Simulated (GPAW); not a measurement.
# Br2 (bromine): a first try and a second

Wanted: energy and one-electron properties of Br2 (bromine), PBE/dzp (scalar-relativistic datasets).

Program for the calculation: GPAW 26.7.0.

4 further runs of the same task are left out: 3 that didn't finish, 1 set aside as unsound or not needed.

**What is known from experiment.**

Measured properties of the free Br₂ molecule

All values concern gaseous Br₂, and all except those from [15] are compiled in reference works. The equilibrium bond length of the ground state, from molecular spectroscopy, is 228.10 pm [2]. The rotational constants are Bₑ = 0.082107 cm⁻¹ and B₀ = 0.081948 cm⁻¹ [6]. For ⁷⁹Br₂ the harmonic wavenumber ωₑ is 325.321 cm⁻¹ from molecular spectroscopy [2] and 325.26 ± 0.1 cm⁻¹ from resonance Raman scattering of the gas [7]. Another compiled harmonic value is 323.2 cm⁻¹ [8]. The isotopologue matters at this level, since ωₑ of ⁷⁹Br⁸¹Br lies about 2 cm⁻¹ below that of ⁷⁹Br₂.

The spectroscopic dissociation energy D₀ is 1.9707 eV [2]. Spin-orbit coupling stabilises the separated atoms more than the molecule and lowers this energy by roughly 0.3 eV, which is decisive for a calculation that omits it; zero-point motion takes off a further 0.02 eV. At 298 K the bond dissociation energy is given as 46.1 kcal/mol [1] and 193 kJ/mol [3], which agree after conversion.

The formation enthalpy of the gas is 30.91 kJ/mol at 298 K, relative to liquid bromine [4], and 10.922 ± 0.03 kcal/mol at 0 K [5], where the stable element is solid. Both therefore include the cohesion of a condensed phase.

The first ionisation potential is 10.52 eV [12], and the average dipole polarizability is 7.02 × 10⁻²⁴ cm³ [11].

Two Rydberg states were reached from the ground state by (2+1) REMPI in a supersonic jet in helium, at a rotational temperature of about 25 K. The v = 1 level of [²Π₁/₂]c 5d; 0g⁺ was excited at a two-photon energy of about 81405 cm⁻¹ [15]. For the v = 2 level of [²Π₃/₂]c 6d; 0g⁺ the one-photon energy was 40666.5 cm⁻¹ [15], and the transition takes two such photons. These are energies of single vibronic levels, not vertical excitation energies.

Two other bond lengths are 2.284 Å [10] and an average length of 2.286 Å [9]; the equilibrium length above is the one to compare with a calculated energy minimum.

The electron affinity is less certain. It is given as 2.6 eV [14] and 2.53 eV [13], the latter an older value that later measurements place slightly lower.

An absorption maximum of 483 nm is given for ⁷⁹Br₂ [7]. It belongs to the ³Π(0u⁺) component and is not the maximum of the visible band as a whole, which lies near 415 nm.

Sources

[1] a printed reference work, on bond dissociation energies of gaseous molecules
[2] a printed reference work, on vibration-rotation spectra and constants of diatomic molecules
[3] a printed reference work, on chemical bond energies of small molecules
[4] a printed reference work, on standard thermodynamic data and third law
[5] a printed reference work, on enthalpies of formation of small gas molecules
[6] a printed reference work, on rotational constants and moments of inertia of molecules
[7] a printed reference work, on resonance Raman spectroscopy of diatomic species
[8] a printed reference work, on vibrational spectra and constants of diatomic molecules
[9] a printed reference work, on bond lengths and bond energies of small molecules
[10] a printed reference work, on preparation and properties of halogen fluorides
[11] a printed reference work, on average electric dipole polarizabilities of molecules
[12] a printed reference work, on ionic radii, ionisation potentials and electron affinities
[13] a printed reference work, on electron affinities and ionization energies of molecules
[14] a printed reference work, on molecular dipole moments, polarizabilities and electron affinities
[15] "Predissociation Dynamics of Br2 in the [2Π1/2]c5d; 0g+ and [2Π3/2]c6d; 0g+ Rydberg States by Velocity Map Imaging Study" (2022, doi:10.1021/acsomega.2c02921)

The runs below aren't set against these values.

## (1) Starting point

Br2: 2 atoms, total charge 0, spin state singlet. SMILES: `BrBr`. The shape is that of a GFN2-xTB optimisation.

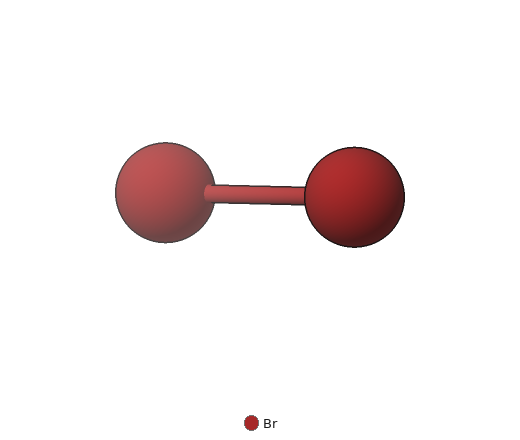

The structure, seen from a chosen angle (bromine red).

## (2) First attempt

Input file Br2.xyz:

```xyz
2

Br     0.973120    -0.325440     0.498590
Br    -0.973120     0.325440    -0.498590
```

Input file Br2.py:

```python
import numpy as np
from ase.io import read
from ase.units import Debye
from gpaw import GPAW

# Geometry
atoms = read('Br2.xyz')
atoms.center(vacuum=6.0)

# Calculator
calc = GPAW(mode='lcao', basis='dzp', h=0.22, xc='B3LYP-D3', maxiter=91, txt='-')
atoms.calc = calc

energy = atoms.get_potential_energy()
print(f'Energy: {energy:.5f} eV')
forces = atoms.get_forces()
print('Forces (eV/Ang)')
for symbol, f in zip(atoms.symbols, forces):
    print(f'{symbol:2} {f[0]:9.4f} {f[1]:9.4f} {f[2]:9.4f}')
dipole = atoms.get_dipole_moment() / Debye
print(f'Dipole                  {np.linalg.norm(dipole):.3f} D')
homo, lumo = calc.get_homo_lumo()
print(f'HOMO: {homo:.3f} eV')
print(f'LUMO = {lumo:.3f} eV')
print(f'Gap = {lumo - homo:.3f} eV')
```

Launch:

```console
$ python Br2.py > Br2.log
```

What it wrote:

```text
__  _  _
 | _ |_)|_||  |
 |__||  | ||/\| - 26.7.0

units:  Angstrom and eV
cores:  1
OpenMP: False

Versions:
  Python: 3.12.14
  ASE:    3.29.0
  Numpy:  2.5.5
  Scipy:  1.18.1
  Libxc:  7.0.0

        _gpaw.cpython-312-aarch64-linux-gnu.so

Input parameters:
  mode=LCAO(),
  basis={'default': 'dzp'},
  h=0.22,
  maxiter=91,
  xc=XC(name='B3LYP-D3')
Traceback (most recent call last):
ValueError: not enough values to unpack (expected 2, got 1)

During handling of the above exception, another exception occurred:

NameError: Unknown functional: B3LYP-D3.
```

It took 0.65 s on 1 thread of Arm Neoverse V1, shared host; peak memory 0.12 GiB.

## (3) Diagnosis

The program refused the input.

The telling line is `NameError: Unknown functional: B3LYP-D3.`. The fault: the input names a functional that the program doesn't know. To mend it: functional PBE in place of B3LYP-D3.

## (4) Try two

Input file mol.xyz:

```xyz
2

Br     0.973120    -0.325440     0.498590
Br    -0.973120     0.325440    -0.498590
```

Input file calc.py:

```python
import numpy as np
from ase.io import read
from ase.units import Debye
from gpaw import GPAW

system = read('mol.xyz')
system.center(vacuum=4.5)

dft = GPAW(mode='lcao', basis='dzp', h=0.18, xc='PBE', maxiter=150, txt='-')
system.calc = dft

energy = system.get_potential_energy()
print(f'Energy: {energy:.5f} eV')
forces = system.get_forces()
print('Forces (eV/Ang)')
for symbol, f in zip(system.symbols, forces):
    print(f'{symbol:2} {f[0]:9.4f} {f[1]:9.4f} {f[2]:9.4f}')
dipole = system.get_dipole_moment() / Debye
print(f'Dipole = {np.linalg.norm(dipole):.3f} D')
homo, lumo = dft.get_homo_lumo()
print(f'HOMO                    {homo:.3f} eV')
print(f'LUMO = {lumo:.3f} eV')
print(f'Gap = {lumo - homo:.3f} eV')
```

Launch:

```console
$ OMP_NUM_THREADS=1 python calc.py
```

What it wrote:

```text
[...]
Number of symmetries: 2
[...]
  Number of IBZ points: 1
[...]
basis functions: 26
Spin-components: 1 (collinear spins)
Bands:           8
[...]
  Valence electrons: 14.0
[...]
  Grid points: [60 52 56]
  Charge: 0.0  # |e|
[...]
    cutoffs:
[...]
occupation numbers:
  # Zero width
[...]
xc functional:
  name: PBE with 2 nearest neighbor stencil
[...]
|iter     |     time |      energy | eigst |  dens |
[...]
|iter:   1| 00:00:03 |   -2.604995 |      c|       |
[...]
|iter:   8| 00:00:05 |   -2.043481c|      c| -4.78c|
Converged in 8 steps
[...]
Energy contributions relative to reference atoms: (reference = -141804.495458)
Energy contributions:
  Kinetic:          18.083048
  Coulomb:         -14.922344
  Zero:              0.034931
  External:          0.000000
  Xc:               -5.239117
  Entropy:           0.000000
  Spinorbit:         0.000000
  ----------------------------
  Free energy:      -2.043481
  Extrapolated:     -2.043481
dipole moment: (0.000000, -0.000000, -0.000000)  # |e|*Ang
Fermi level: -5.155
Eigenvalues  # (at kpt = [0.000, 0.000, 0.000])
| band index |      eig [eV] | occ [0-2] |
|------------|---------------|-----------|
|          0 |       -21.651 |     2.000 |
|          1 |       -18.611 |     2.000 |
|          2 |       -10.491 |     2.000 |
|          3 |        -8.367 |     2.000 |
|          4 |        -8.367 |     2.000 |
|          5 |        -6.282 |     2.000 |
|          6 |        -6.282 |     2.000 |
|          7 |        -4.028 |     0.000 |
Gap: 2.254 eV
Transition (v -> c):
[...]
Forces (eV/Ang)
Br    0.6237   -0.2096    0.3159
Br   -0.6237    0.2096   -0.3159
Dipole = 0.000 D
HOMO                    -6.282 eV
LUMO = -4.028 eV
Gap = 2.254 eV
```

Wall time 5.6 s (1 thread of Arm Neoverse V1, shared host); peak memory 0.44 GiB.

## (5) Summary of results

At PBE/dzp (scalar-relativistic datasets):

```
                                              quantity       value
energy as printed (from the program's reference atoms)  -2.0435 eV
                                         dipole moment      0.00 D
                                           HOMO energy    -6.28 eV
                                           LUMO energy    -4.03 eV
                                         HOMO–LUMO gap     2.25 eV
                              largest force on an atom  0.730 eV/Å
```

**Reading.** The largest force is 0.73 eV/Å: the shape isn't a stationary point for this species at this level.
